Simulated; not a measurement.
# Bi2Te3: the cell at several levels of theory

Cell and atoms of the published phase of Bi2Te3 (R-3m) are relaxed in turn with PBE-D3(BJ), r2SCAN+rVV10 and PBE-D4.

Program: an electronic-structure code. PAW datasets, plane waves, zero pressure. The values are computed, spin-unpolarised, and not measurements.

**What was measured.**

From a printed reference work, data compilation, for a bulk crystal of Bi2Te3 at 300 K: lattice constant a 4.3835 Å.

From “Unusual non saturating Giant Magneto-resistance in single crystalline Bi2Te3 topological insulator”, 2016, arxiv:1611.02859, for a powder of Bi2Te3 at 300 K: lattice constant c 30.4978 ± 0.0013 Å.

How close the calculation comes is told below.

## 1. Starting point

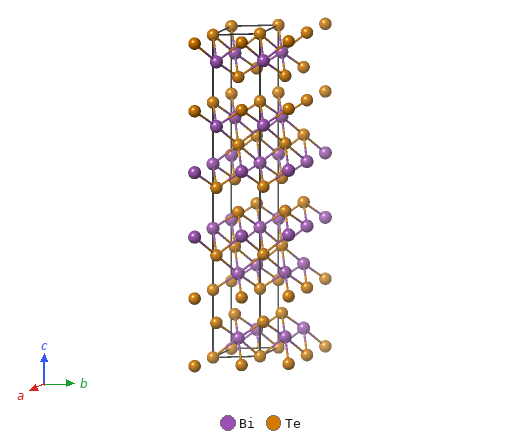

The cell seen slightly off an axis (bismuth purple, tellurium orange). 2×2×1 conventional cells are drawn.

Structure file:

```cif
data_structure
_symmetry_space_group_name_H-M 'R-3m:H'
_symmetry_Int_Tables_number 166
_cell_length_a 4.3860
_cell_length_b 4.3860
_cell_length_c 30.4970
_cell_angle_alpha 90.000
_cell_angle_beta 90.000
_cell_angle_gamma 120.000
_cell_volume 508.07
loop_
_atom_site_label
_atom_site_type_symbol
_atom_site_symmetry_multiplicity
_atom_site_Wyckoff_symbol
_atom_site_fract_x
_atom_site_fract_y
_atom_site_fract_z
_atom_site_occupancy
Bi1 Bi 6 c 0.66667 0.33333 0.73333 1
Te1 Te 3 a 0.00000 0.00000 0.00000 1
Te2 Te 6 c 0.33333 0.66667 0.87617 1
```

## 2. Relaxing with PBE-D3(BJ)

File input.yaml:

```yaml
crystal:
  lattice:
    - [2.193, 1.2661291403, 10.1656666667]
    - [-2.193, 1.2661291403, 10.1656666667]
    - [0.0, -2.5322582807, 10.1656666667]
  atoms:
    - { symbol: Bi, position: [0.4, 0.4, 0.4] }
    - { symbol: Bi, position: [0.6, 0.6, 0.6] }
    - { symbol: Te, position: [0.0, 0.0, 0.0] }
    - { symbol: Te, position: [0.2095, 0.2095, 0.2095] }
    - { symbol: Te, position: [0.7905, 0.7905, 0.7905] }
kpoints:
  mp_grid: { grid: [6, 6, 6] }
hamiltonian:
  xc: pbe
  dispersion: d3bj
scf:
  occupations: { method: fermi_dirac, width: 0.02 }
relax:
  f_tol: 0.005
  cell: {}
```

On the command line:

```sh
$ dft run input.yaml --threads 2 --pin off --max-ram 29491MiB --backend cpu --events-out ev --progress --plain --runs-dir out
```

Output:

```text
basis.fft_grid_basis auto: the FFT boxes are laid along the combinations [[1, 0, -1], [0, 1, -1], [0, 0, 1]] of the cell's own vectors, 4.386, 4.386 and 10.476 Å long. The dense box has 30×30×72 points. Along the cell's own vectors, as sized, it would have 72×72×72, 5.76 times as many. Of the 12 symmetry operations that the crystal satisfies within crystal.symmetry.tolerance (time reversal apart; of a slab, those that keep its plane) the dense box along the cell's own vectors carries 12, and the one as laid loses 8 of those. basis.fft_grid_basis: typed keeps the cell's own vectors: state it where this run's energies or levels are differenced outside the engine with another run's, or held beside a run that keeps those vectors.
Engine: dft, x86_64-unknown-linux-gnu
Pseudopotentials: kind: paw
Pseudopotential: Bi, paw, valence charge 15, recommended cutoff 420 eV (normal), Bi.paw
Pseudopotential: Te, paw, valence charge 16, recommended cutoff 420 eV (normal), Te.paw
Functional definition: PBE
  parameter kappa = 0.804
  parameter beta = 0.06672455060314922
  exchange = pbe_x(kappa = kappa, mu = beta*pi^2/3)
  correlation = pbe_c(beta = beta)
Crystal: 5 atoms, lattice volume = 169.357 Å³
Basis set: ecut = 420 eV, 3345 PW (Γ), FFT grids on a1−a3, a2−a3, a3, exchange–correlation on 60×60×144 points (8 copies of the dense FFT grid, shifted against one another)
Bands: 47, of which v1, the nominal top of the filled ones, is band 39 counted from 1 (38 counted from 0)
Symmetry: 12 space group operations
Space group: R-3m (ITA 166), of the structure as read, at distance tolerance 5.5e-5 Å
k-points: 32 of 216
Non-local potential: Bi, projectors of the file, l = 0: 2, l = 1: 2, l = 2: 2, l = 3: 2
Non-local potential: Te, projectors of the file, l = 0: 2, l = 1: 2, l = 2: 2, l = 3: 2
PAW form: soft (Blöchl's): semilocal exchange-correlation on the pseudo side does not see the compensation charge
PAW one-centre angular grid: Bi, 590 points (default); XC on 64 Gauss nodes
PAW one-centre angular grid: Te, 590 points (default); XC on 64 Gauss nodes
Initial density: superposition of atomic densities (neutral atoms: chi_scale 0, normalization atom), corrected by the library's trained network
Initial wavefunctions: pseudopotential atomic-orbital guess
Functional: x = pbe(κ = 0.804, μ = 0.2195149727645171), c = pbe(β = 0.06672455060314922)
SCF iter   1: F=—  HF=-45736.350041 eV  |F-HF|=—  |Δ(HF+E_count)|=         —  Δρ=1.03e-3  dr2=2.51e-3  ethr=1.77e-3  ⟨swp⟩=9.4  Hψ=6629  notcnv=0
preconditioner: auto → Resta (q_TF=auto, 2.398 Å⁻¹)  ε∞=4.2  [insulator: Δε(μ)=0.295 eV  Ē_g=8.425 eV  σ=0.020 eV  W_gap=1.00  n_scr=42 (ndim 8)  ℏωp=15.1 eV  f_vac=0.015  D(μ)=0.00/eV (n_scr^D=0)  ε∞_Penn≈4.2]
SCF iter   2: F=—  HF=-45736.346864 eV  |F-HF|=—  |Δ(HF+E_count)|=   3.18e-3  Δρ=5.37e-4  dr2=5.63e-4  ethr=3.21e-6  ⟨swp⟩=2.9  Hψ=3324  notcnv=0  defer=62
SCF iter   3: F=—  HF=-45736.347024 eV  |F-HF|=—  |Δ(HF+E_count)|=   1.60e-4  Δρ=2.40e-4  dr2=1.45e-4  ethr=7.21e-7  ⟨swp⟩=2.0  Hψ=2208  notcnv=0  defer=62
SCF iter   4: F=—  HF=-45736.347088 eV  |F-HF|=—  |Δ(HF+E_count)|=   6.38e-5  Δρ=9.18e-5  dr2=3.56e-5  ethr=1.86e-7  ⟨swp⟩=2.0  Hψ=1729  notcnv=0  defer=62
SCF iter   5: F=—  HF=-45736.347109 eV  |F-HF|=—  |Δ(HF+E_count)|=   2.19e-5  Δρ=4.70e-5  dr2=5.08e-6  ethr=4.57e-8  ⟨swp⟩=2.1  Hψ=1750  notcnv=0  defer=62
SCF iter   6: F=—  HF=-45736.347112 eV  |F-HF|=—  |Δ(HF+E_count)|=   2.16e-6  Δρ=9.73e-6  dr2=1.92e-7  ethr=6.52e-9  ⟨swp⟩=2.6  Hψ=2443  notcnv=0  defer=62
SCF iter   7: F=-45736.347112 eV  HF=-45736.347112 eV  |F-HF|=9.75e-10  |Δ(HF+E_count)|=   2.94e-7  Δρ=2.62e-6  dr2=1.34e-8  ethr=1.28e-10  ⟨swp⟩=5.0  Hψ=5539  notcnv=0
SCF 1 converged in 7 iterations: F = -45736.347112 eV  dr2 = 1.34e-8
relax step   1: F+E_penalty+E_count = -45736.34711187 eV  Δ(F+E_penalty+E_count) = +0.000e0 eV  max|allowed force component| = 3.850e-2 eV/Å  Δτ_max = 0.0000 Å  P = -0.315 GPa  Ω = 169.357 Å³  (7 SCF iters, dr2 threshold 1.00e-7 eV, accepted)
Crystal: 5 atoms, lattice volume = 167.819 Å³
Basis set: ecut = 420 eV, 3297 PW (Γ), FFT grids on a1−a3, a2−a3, a3, exchange–correlation on 60×60×144 points (8 copies of the dense FFT grid, shifted against one another)
Initial density: handed on by an earlier stage of this run
Initial wavefunctions: those handed on with the density
iter 1 solved again at ethr=3.18e-7 eV; its pass at ethr=3.10e-3 eV (dr2=2.48e-4 eV) is discarded
SCF iter   1: F=—  HF=-45736.347863 eV  |F-HF|=—  |Δ(HF+E_count)|=         —  Δρ=2.78e-4  dr2=2.33e-4  ethr=3.18e-7  ⟨swp⟩=3.4  Hψ=8222  notcnv=0
preconditioner: auto → Resta (q_TF=auto, 2.401 Å⁻¹)  ε∞=4.2  [insulator: Δε(μ)=0.272 eV  Ē_g=8.474 eV  σ=0.020 eV  W_gap=1.00  n_scr=42 (ndim 8)  ℏωp=15.2 eV  f_vac=0.014  D(μ)=0.00/eV (n_scr^D=0)  ε∞_Penn≈4.2]
SCF iter   2: F=—  HF=-45736.347848 eV  |F-HF|=—  |Δ(HF+E_count)|=   1.46e-5  Δρ=1.71e-4  dr2=7.38e-5  ethr=2.98e-7  ⟨swp⟩=1.0  Hψ=1504  notcnv=0
SCF iter   3: F=—  HF=-45736.347842 eV  |F-HF|=—  |Δ(HF+E_count)|=   5.79e-6  Δρ=7.53e-5  dr2=4.26e-5  ethr=9.47e-8  ⟨swp⟩=2.0  Hψ=1747  notcnv=0
SCF iter   4: F=—  HF=-45736.347840 eV  |F-HF|=—  |Δ(HF+E_count)|=   2.79e-6  Δρ=1.97e-5  dr2=9.45e-7  ethr=5.47e-8  ⟨swp⟩=1.3  Hψ=1519  notcnv=0
SCF iter   5: F=-45736.347840 eV  HF=-45736.347840 eV  |F-HF|=1.04e-7  |Δ(HF+E_count)|=   5.97e-7  Δρ=6.52e-6  dr2=8.12e-8  ethr=6.41e-10  ⟨swp⟩=5.0  Hψ=5762  notcnv=0
SCF 2 converged in 5 iterations: F = -45736.347840 eV  dr2 = 8.12e-8
relax step   2: F+E_penalty+E_count = -45736.34784022 eV  Δ(F+E_penalty+E_count) = -7.283e-4 eV  max|allowed force component| = 6.774e-2 eV/Å  Δτ_max = 0.0064 Å  P = +0.249 GPa  Ω = 167.819 Å³  energy of the carried Pulay correction = +2.701e-4 eV  (5 SCF iters, dr2 threshold 5.00e-7 eV, accepted)
Crystal: 5 atoms, lattice volume = 168.325 Å³
iter 1 solved again at ethr=1.24e-7 eV; its pass at ethr=3.10e-3 eV (dr2=9.67e-5 eV) is discarded
SCF iter   1: F=—  HF=-45736.348665 eV  |F-HF|=—  |Δ(HF+E_count)|=         —  Δρ=1.86e-4  dr2=6.56e-5  ethr=1.24e-7  ⟨swp⟩=3.0  Hψ=7667  notcnv=0
preconditioner: auto → Resta (q_TF=auto, 2.400 Å⁻¹)  ε∞=4.2  [insulator: Δε(μ)=0.273 eV  Ē_g=8.454 eV  σ=0.020 eV  W_gap=1.00  n_scr=42 (ndim 8)  ℏωp=15.1 eV  f_vac=0.014  D(μ)=0.00/eV (n_scr^D=0)  ε∞_Penn≈4.2]
SCF iter   2: F=—  HF=-45736.348670 eV  |F-HF|=—  |Δ(HF+E_count)|=   5.18e-6  Δρ=1.06e-4  dr2=1.78e-5  ethr=8.41e-8  ⟨swp⟩=1.0  Hψ=1504  notcnv=0
SCF iter   3: F=—  HF=-45736.348669 eV  |F-HF|=—  |Δ(HF+E_count)|=   1.19e-6  Δρ=3.33e-5  dr2=1.23e-5  ethr=2.28e-8  ⟨swp⟩=2.0  Hψ=1901  notcnv=0
SCF iter   4: F=—  HF=-45736.348668 eV  |F-HF|=—  |Δ(HF+E_count)|=   1.14e-6  Δρ=9.99e-6  dr2=3.02e-7  ethr=1.58e-8  ⟨swp⟩=1.3  Hψ=1533  notcnv=0
SCF iter   5: F=-45736.348668 eV  HF=-45736.348668 eV  |F-HF|=2.59e-8  |Δ(HF+E_count)|=   7.99e-8  Δρ=3.96e-6  dr2=2.79e-8  ethr=3.68e-10  ⟨swp⟩=5.0  Hψ=5110  notcnv=0
SCF 3 converged in 5 iterations: F = -45736.348668 eV  dr2 = 2.79e-8
relax step   3: F+E_penalty+E_count = -45736.34866774 eV  Δ(F+E_penalty+E_count) = -8.275e-4 eV  max|allowed force component| = 8.158e-3 eV/Å  Δτ_max = 0.0076 Å  P = +0.003 GPa  Ω = 168.325 Å³  energy of the carried Pulay correction = +1.810e-4 eV  (5 SCF iters, dr2 threshold 2.87e-7 eV, accepted)
Crystal: 5 atoms, lattice volume = 168.304 Å³
Basis set: ecut = 420 eV, 3321 PW (Γ), FFT grids on a1−a3, a2−a3, a3, exchange–correlation on 60×60×144 points (8 copies of the dense FFT grid, shifted against one another)
iter 1 solved again at ethr=2.06e-8 eV; its pass at ethr=3.10e-3 eV (dr2=1.61e-5 eV) is discarded
SCF iter   1: F=—  HF=-45736.348716 eV  |F-HF|=—  |Δ(HF+E_count)|=         —  Δρ=7.66e-5  dr2=9.25e-6  ethr=2.06e-8  ⟨swp⟩=3.0  Hψ=7865  notcnv=0
preconditioner: auto → Resta (q_TF=auto, 2.400 Å⁻¹)  ε∞=4.2  [insulator: Δε(μ)=0.268 eV  Ē_g=8.454 eV  σ=0.020 eV  W_gap=1.00  n_scr=42 (ndim 8)  ℏωp=15.1 eV  f_vac=0.014  D(μ)=0.00/eV (n_scr^D=0)  ε∞_Penn≈4.2]
SCF iter   2: F=—  HF=-45736.348740 eV  |F-HF|=—  |Δ(HF+E_count)|=   2.39e-5  Δρ=4.62e-5  dr2=3.16e-6  ethr=1.19e-8  ⟨swp⟩=1.1  Hψ=1508  notcnv=0
SCF iter   3: F=—  HF=-45736.348731 eV  |F-HF|=—  |Δ(HF+E_count)|=   9.44e-6  Δρ=1.95e-5  dr2=9.13e-7  ethr=4.05e-9  ⟨swp⟩=1.5  Hψ=1560  notcnv=0
SCF iter   4: F=—  HF=-45736.348731 eV  |F-HF|=—  |Δ(HF+E_count)|=   1.29e-7  Δρ=3.05e-6  dr2=1.73e-8  ethr=1.17e-9  ⟨swp⟩=2.0  Hψ=1807  notcnv=0
SCF iter   5: F=-45736.348731 eV  HF=-45736.348731 eV  |F-HF|=9.53e-10  |Δ(HF+E_count)|=   9.23e-9  Δρ=1.01e-6  dr2=2.23e-9  ethr=5.33e-12  ⟨swp⟩=5.4  Hψ=5875  notcnv=0
SCF 4 converged in 5 iterations: F = -45736.348731 eV  dr2 = 2.23e-9
relax step   4: F+E_penalty+E_count = -45736.34873065 eV  Δ(F+E_penalty+E_count) = -6.291e-5 eV  max|allowed force component| = 5.035e-3 eV/Å  Δτ_max = 0.0028 Å  P = -0.010 GPa  Ω = 168.304 Å³  energy of the carried Pulay correction = +1.847e-4 eV  (5 SCF iters, dr2 threshold 4.16e-9 eV, accepted)
Crystal: 5 atoms, lattice volume = 168.224 Å³
Basis set: ecut = 420 eV, 3315 PW (Γ), FFT grids on a1−a3, a2−a3, a3, exchange–correlation on 60×60×144 points (8 copies of the dense FFT grid, shifted against one another)
iter 1 solved again at ethr=6.06e-9 eV; its pass at ethr=3.10e-3 eV (dr2=4.72e-6 eV) is discarded
SCF iter   1: F=—  HF=-45736.348740 eV  |F-HF|=—  |Δ(HF+E_count)|=         —  Δρ=2.71e-5  dr2=4.41e-6  ethr=6.06e-9  ⟨swp⟩=3.0  Hψ=7616  notcnv=0
preconditioner: auto → Resta (q_TF=auto, 2.400 Å⁻¹)  ε∞=4.2  [insulator: Δε(μ)=0.268 eV  Ē_g=8.455 eV  σ=0.020 eV  W_gap=1.00  n_scr=42 (ndim 8)  ℏωp=15.1 eV  f_vac=0.014  D(μ)=0.00/eV (n_scr^D=0)  ε∞_Penn≈4.2]
SCF iter   2: F=—  HF=-45736.348753 eV  |F-HF|=—  |Δ(HF+E_count)|=   1.29e-5  Δρ=1.47e-5  dr2=5.36e-7  ethr=5.66e-9  ⟨swp⟩=1.4  Hψ=1532  notcnv=0
SCF iter   3: F=—  HF=-45736.348752 eV  |F-HF|=—  |Δ(HF+E_count)|=   8.93e-8  Δρ=6.83e-6  dr2=1.84e-7  ethr=6.87e-10  ⟨swp⟩=2.0  Hψ=1752  notcnv=0
SCF iter   4: F=—  HF=-45736.348752 eV  |F-HF|=—  |Δ(HF+E_count)|=   2.19e-8  Δρ=2.10e-6  dr2=1.16e-8  ethr=2.36e-10  ⟨swp⟩=2.0  Hψ=1728  notcnv=0
SCF iter   5: F=-45736.348752 eV  HF=-45736.348752 eV  |F-HF|=4.22e-10  |Δ(HF+E_count)|=   1.43e-9  Δρ=6.35e-7  dr2=9.35e-10  ethr=2.03e-12  ⟨swp⟩=3.9  Hψ=6091  notcnv=0
SCF 5 converged in 5 iterations: F = -45736.348752 eV  dr2 = 9.35e-10
relax step   5: F+E_penalty+E_count = -45736.34875242 eV  Δ(F+E_penalty+E_count) = -2.177e-5 eV  max|allowed force component| = 3.512e-3 eV/Å  Δτ_max = 0.0011 Å  P = +0.000 GPa  Ω = 168.224 Å³  energy of the carried Pulay correction = +1.987e-4 eV  (5 SCF iters, dr2 threshold 1.58e-9 eV, accepted)
Initial wavefunctions: pseudopotential atomic-orbital guess (no wavefunctions were taken with the density)
iter 1 solved again at ethr=2.53e-7 eV; its pass at ethr=3.10e-3 eV (dr2=1.97e-4 eV) is discarded
SCF iter   1: F=—  HF=-45736.348554 eV  |F-HF|=—  |Δ(HF+E_count)|=         —  Δρ=8.19e-6  dr2=1.86e-8  ethr=2.53e-7  ⟨swp⟩=4.0  Hψ=10859  notcnv=0
eigensolver tolerance schedule: the retry pair's looser diagonalisation over-reported the residual by 10603.31 of it (diagonalisation noise at 6.44 of the residual, at the tolerance the schedule requests for it); recorded, not acted on — ethr = c·dr2/N_el stays at c = 1.0e-1
SCF iter   2: F=—  HF=-45736.348560 eV  |F-HF|=—  |Δ(HF+E_count)|=   6.28e-6  Δρ=4.38e-6  dr2=5.87e-9  ethr=2.39e-11  ⟨swp⟩=3.8  Hψ=4128  notcnv=0
SCF iter   3: F=—  HF=-45736.348560 eV  |F-HF|=—  |Δ(HF+E_count)|=   9.84e-9  Δρ=1.42e-6  dr2=2.45e-9  ethr=7.52e-12  ⟨swp⟩=2.0  Hψ=2752  notcnv=0
SCF iter   4: F=—  HF=-45736.348560 eV  |F-HF|=—  |Δ(HF+E_count)|=   1.91e-9  Δρ=5.68e-7  dr2=3.51e-10  ethr=3.14e-12  ⟨swp⟩=2.0  Hψ=2752  notcnv=0
SCF iter   5: F=-45736.348560 eV  HF=-45736.348560 eV  |F-HF|=2.91e-11  |Δ(HF+E_count)|=  1.38e-10  Δρ=9.92e-8  dr2=3.48e-11  ethr=1.00e-12  ⟨swp⟩=3.9  Hψ=6423  notcnv=0
SCF 6 converged in 5 iterations: F = -45736.348560 eV  dr2 = 3.48e-11
relax step   6: F+E_penalty+E_count = -45736.34856007 eV  Δ(F+E_penalty+E_count) = +1.923e-4 eV  max|allowed force component| = 3.511e-3 eV/Å  Δτ_max = 0.0000 Å  P = +0.001 GPa  Ω = 168.224 Å³  stress off target by 2.48e-3 GPa  SCF on the basis re-selected at this cell (its energy is not comparable with the rows above)  (5 SCF iters)
basis re-selected at this cell: Δ(F+E_penalty+E_count) = +1.923e-4 eV, ΔP = +0.000 GPa vs the last step (what re-selecting the basis moved, of the pressure what is left beyond the Pulay correction that the steps carried, after the strain that the cell walked since its last selection, with what the two solves' SCF thresholds leave and, on support functions, any second-order correction that the steps lacked; it is no measure of the basis error at this ecutwfc). This SCF's stress stands 2.48e-3 GPa from its target on what of the cell is left free (relax.cell.stress_tol is 5.00e-2 GPa) and its largest allowed force component is 3.51e-3 eV/Å (relax.f_tol is 5.00e-3 eV/Å): within both
SCF converged after 5 iterations
Free energy (F): -45736.348560 eV
Harris-Foulkes:  -45736.348560 eV  (|F-HF|=2.91e-11)
Internal energy: -45736.348557 eV  (E = F + TS)
E sigma→0 (E₀):  -45736.348558 eV
Entropy (-TS):   -0.000004 eV (-0.001 meV/atom)
Fermi energy:    9.554429 eV
--- Per-component energies (eV) ---
  E_band       = -984.132941
  E_kinetic    = 1144.816520
  E_local      = -6832.540230  (includes V_loc(G=0)·N_el)
  E_nonlocal   = 191.580541
  E_hartree    = 3412.780749
  E_xc         = -676.757501
  E_vxc        = -602.269118  (∫ρ·V_xc dr)
  E_paw        = -35312.398854  (= ΣΔE_a)
  E_vpaw       = -1711.280829  (= ΣTr[D̂ρ^β])
  E_aug_tail   = -0.001474  (compensation charges beyond the density's cutoff)
  E_ewald      = -7661.574012
  E_disp       = -2.254296  (pairwise vdW)
  E_smearing   = -0.000004  (= −TS)
  E_closure    = 0.000000  (closes the sum)
  Σ components = -45736.348560   (vs F -45736.348560, Δ=0.00e0)
--- Forces (eV/Å), atoms counted from 1 ---
  atom   1  Bi     0.00000000    -0.00000000     0.00351094
  atom   2  Bi    -0.00000000     0.00000000    -0.00351094
  atom   3  Te     0.00000000    -0.00000000    -0.00000000
  atom   4  Te     0.00000000     0.00000000    -0.00001859
  atom   5  Te    -0.00000000    -0.00000000     0.00001859
  max |Σ_I F_I| component: 6.94e-18 eV/Å
--- Stress (GPa, compression-positive) ---
       -0.000140       0.000000       0.000000
        0.000000      -0.000140      -0.000000
        0.000000      -0.000000       0.002484
  P = ⅓ Tr σ = 0.0007 GPa (0.007 kbar)
--- Relaxed structure (5 steps of the walk, 5 accepted, 1 SCFs on fresh bases) ---
  F+E_penalty+E_count = -45736.34856007 eV   max|allowed force component| = 3.511e-3 eV/Å   (the final SCF, on the basis selected at the relaxed cell)
  cell:  # Å, volume = 168.2241 Å³
    - [2.192979811720491, 1.2661174846076848, 10.097834561567902]
    - [-2.192979811720491, 1.2661174846076848, 10.097834561567902]
    - [1.060326716200588e-33, -2.5322349692650357, 10.097834561561672]
  atoms:
    - { symbol: Bi, position: [0.40008339822366995, 0.40008339822366995, 0.40008339822366995] }
    - { symbol: Bi, position: [0.5999166017763297, 0.5999166017763297, 0.5999166017763298] }
    - { symbol: Te, position: [-5.688177446821654e-21, -5.688177446821654e-21, -5.688177446958573e-21] }
    - { symbol: Te, position: [0.20933199394680194, 0.20933199394680194, 0.20933199394680194] }
    - { symbol: Te, position: [0.7906680060531979, 0.7906680060531979, 0.7906680060531978] }
```

Run time: 32 s. Hardware: 2 threads of AMD EPYC 7R13 (Zen 3), shared host; peak memory 0.68 GiB.

Step by step:

```csv
step,energy change (meV/atom),largest force (eV/Å),pressure (GPa),volume (Å³/atom)
1,0.0,0.0385,-0.32,33.871
2,-0.1,0.0677,0.25,33.564
3,-0.3,0.0082,0.00,33.665
4,-0.3,0.0050,-0.01,33.661
5,-0.3,0.0035,0.00,33.645
6,-0.3,0.0035,0.00,33.645
```

The table lists every geometry solved, with passes on a fresh basis, whose energies don't compare exactly with the rows above.

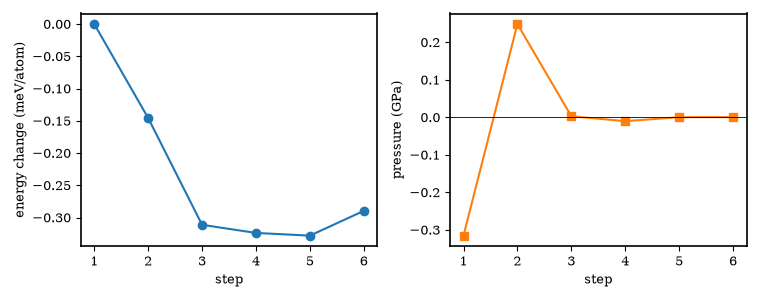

Energy and pressure along the relaxation.

```
                       before   after   change
                a (Å)   4.386   4.386  -0.00 %
                c (Å)  30.497  30.294  -0.67 %
     volume (Å³/atom)  33.871  33.645  -0.67 %
shortest distance (Å)   3.074   3.069  -0.17 %
          space group    R-3m    R-3m     same
```

[end of part 1 of 3]
